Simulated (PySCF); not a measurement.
**BH (SMILES [BH]) at 4 levels**

We compute a comparison of 4 runs (B2PLYP/def2-TZVPPD, CAM-B3LYP/def2-TZVPPD, M06-L/def2-TZVPPD, CCSD(T)/def2-TZVPPD) of BH. 

Program for the calculation: PySCF 2.14.0.

2 further runs of the same task are left out: 1 that didn't finish, 1 set aside as unsound or not needed.

**Experimental background.**

The sharpest test is rotational. For ¹¹BH in its ground state, X¹Σ⁺ (v=0), the J=1–0 transition lies at 708309.211 MHz with hyperfine structure removed, uncertain by 9 kHz [5]. It was measured by millimetre-wave spectroscopy with fluorescence detection, in a supersonic beam made by photodissociating diborane in argon [5]. The frequency is close to 2B₀, not B₀ itself.

The same work gives ground-state ¹¹B constants: a quadrupole coupling eq₀Q of −6.43 ± 0.05 MHz and a nuclear spin-rotation constant of 0.410 ± 0.005 MHz [5]. Both test a calculation to about 1%.

Constants for the excited A¹Π (v=0) state come from fitting six components to the optical R(0) line [5] and are much coarser. The ¹¹B quadrupole couplings are eq₀Q = 30 ± 6 MHz and eq₂Q = −27 ± 6 MHz [5], good only for a rough comparison, and the sign and size of eq₂Q depend on the convention used to define it. The nuclear spin–electron orbital constants are 108 ± 11 MHz for ¹¹B and 36 ± 5 MHz for ¹H [5].

Reference works give a bond length of 1.232 Å [4] or 1.233 Å [6], and a harmonic frequency ωₑ of 2366.9 cm⁻¹ [4]. The latter compares directly with a computed harmonic frequency, not with an observed fundamental.

The compiled thermochemistry is looser. The standard enthalpy of formation of the gas is given as 443 ± 8 kJ/mol [1]; an older figure is 449.61 kJ/mol at 298 K [2, 3], with 446.4 kJ/mol at 0 K [3]. The older 298 K figure falls within the uncertainty of the first, so these values cannot separate methods that differ by a few kJ/mol.

The compiled bond enthalpy at 298 K is 79 ± 1 kcal/mol [7], and the atomization energy is 79.1 kcal/mol [8]. Both are old and appear low, since later work gives about 82 kcal/mol.

Zero-point motion, absent from a static calculation, lowers the dissociation energy by roughly 3 kcal/mol and the rotational frequency by roughly 2%.

Sources

[1] a printed reference work, on thermochemical and electrochemical data tables
[2] a printed reference work, on thermochemical data of aluminium and boron compounds
[3] a printed reference work, on gas-phase heats of formation of small molecules
[4] a printed reference work, on ab initio calculations of small molecule properties
[5] "Vibrational branching ratios and hyperfine structure of $^{11}$BH and its suitability for laser cooling" (2014, arXiv:1404.6174)
[6] a printed reference work, on bond force constants and lengths of diatomic molecules
[7] a printed reference work, on ionic radii and diatomic bond strengths tables
[8] a printed reference work, on bond energies and atomization of binary compounds

This is context; the session makes no direct comparison.

**1. The structure to begin with**

The species is BH (2 atoms), meant as a singlet with charge 0. As SMILES, `[BH]`. Geometry: the measured bond length.

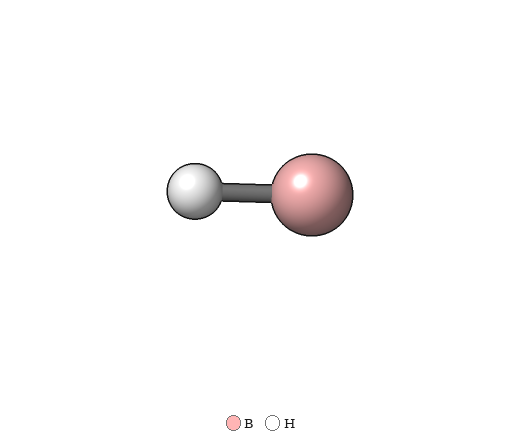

Viewed from a chosen angle; boron pink, hydrogen white.

**2. The energy at B2PLYP/def2-TZVPPD (run 1)**

Contents of input.py:

```python
from pyscf import gto, dft, mp

mol = gto.Mole()
mol.atom = '''
B        0.000000       0.000000       0.000000
H        0.000000       0.000000       1.232400
'''
mol.max_memory = 1860
mol.verbose = 3
mol.basis = 'def2-tzvppd'
mol.build()

mf = dft.RKS(mol)
mf.xc = '0.53*HF + 0.47*B88, 0.73*LYP'
mf.grids.level = 5
mf.conv_tol = 1e-10
mf.kernel()
if not mf.converged:
    mf = mf.newton().run(mf.mo_coeff, mf.mo_occ)

pt = mp.MP2(mf, frozen=1).run()
etot = mf.e_tot + 0.27 * pt.e_corr
print('PT2 part  %.8f' % (0.27 * pt.e_corr))
print('Final energy', etot)
```

Launch:

```
$ OMP_NUM_THREADS=1 python input.py
```

Log:

```text
converged SCF energy = -25.2411186492623
E(RMP2) = -25.3340637831769  E_corr = -0.0929451339146234
E(SCS-RMP2) = -25.347388541539  E_corr = -0.106269892276665
PT2 part  -0.02509519
Final energy -25.266213835419272
```

Wall time 2.4 s (1 thread of Arm Neoverse V1, shared host); peak memory 0.26 GiB.

**3. A single-point energy at CAM-B3LYP/def2-TZVPPD (run 2)**

Contents of run.py:

```python
# borane(1)
from pyscf import gto, dft

system = gto.M(
    atom='''
B    0.000000   0.000000   0.000000
H    0.000000   0.000000   1.232400
''',
    charge=0,
    verbose=3,
    max_memory=1860,
    spin=0,
    basis='def2-tzvppd',
)

ks = dft.RKS(system)
ks.xc = 'cam-b3lyp'
ks.conv_tol = 1e-10
ks.grids.level = 5
ks.kernel()
if not ks.converged:
    ks = ks.newton().run(ks.mo_coeff, ks.mo_occ)

energy = ks.e_tot
print('Final energy', energy)
```

Launch:

```
$ OMP_NUM_THREADS=1 python run.py
```

Log:

```text
converged SCF energy = -25.2721728976725
Final energy -25.272172897672483
```

It took 2.7 s on 1 thread of Arm Neoverse V1, shared host; peak memory 0.26 GiB.

Run 3 isn't shown in full; the table further down has it.

**4. The energy at CCSD(T)/def2-TZVPPD (run 4)**

Contents of input.py:

```python
from pyscf import gto, cc

mol = gto.Mole()
mol.atom = [
    ('B', (0.000000, 0.000000, 0.000000)),
    ('H', (0.000000, 0.000000, 1.232400)),
]
mol.charge = 0
mol.spin = 0
mol.max_memory = 1860
mol.verbose = 3
mol.basis = 'def2-tzvppd'
mol.build()

hf = mol.RHF()
hf.conv_tol = 1e-10
hf.kernel()
if not hf.converged:
    hf = hf.newton().run(hf.mo_coeff, hf.mo_occ)

mycc = cc.CCSD(hf, frozen=1)
mycc.kernel()
e_t = mycc.ccsd_t()
energy = mycc.e_tot + e_t
print('E(%s) = %.9f' % ('CCSD(T)', energy))
```

Launch:

```
$ OMP_NUM_THREADS=1 python input.py
```

Log:

```text
converged SCF energy = -25.130440755036
E(CCSD) = -25.22888015641658  E_corr = -0.09843940138059874
CCSD(T) correction = -0.00204785258223531
E(CCSD(T)) = -25.230928009
```

Run time: 1.9 s. Hardware: 1 thread of Arm Neoverse V1, shared host; peak memory 0.17 GiB.

**5. Overview of the runs**

```tsv
run	level	frozen core orbitals	integration grid	energy (Eh)	dipole moment (D) of the reference	HOMO energy (eV)	LUMO energy (eV)	wall time
1	B2PLYP/def2-TZVPPD	1	5	-25.266214	1.64	-7.74	-0.94	2.4 s
2	CAM-B3LYP/def2-TZVPPD	–	5	-25.272173	1.63	-8.09	-1.20	2.7 s
3	M06-L/def2-TZVPPD	–	5	-25.286598	1.49	-5.75	-2.92	3.9 s
4	CCSD(T)/def2-TZVPPD	1	–	-25.230928	1.75	-9.47	1.17	1.9 s
```

**6. Outcome**

```
                                         quantity         value
                              run 4: total energy  -25.23093 Eh
      run 4: dipole moment (Hartree–Fock density)        1.75 D
       run 4: HOMO energy (Hartree–Fock orbitals)      -9.47 eV
       run 4: LUMO energy (Hartree–Fock orbitals)       1.17 eV
     run 4: HOMO–LUMO gap (Hartree–Fock orbitals)      10.64 eV
run 4: correlation energy (1 core orbital frozen)    -100.5 mEh
                            run 4: (T) correction     -2.05 mEh
                             run 4: T1 diagnostic         0.014
```

Over runs 1, 2, 3 the dipole moment (its size) runs from 1.49 D (M06-L/def2-TZVPPD) to 1.64 D (B2PLYP/def2-TZVPPD). A double hybrid's value is that of its SCF part. Over runs 1, 2, 3 the HOMO–LUMO gap runs from 2.83 eV (M06-L/def2-TZVPPD) to 6.89 eV (CAM-B3LYP/def2-TZVPPD). Totals of different functionals can't be ranked against each other. All runs together took 11 s, the longest 3.9 s.
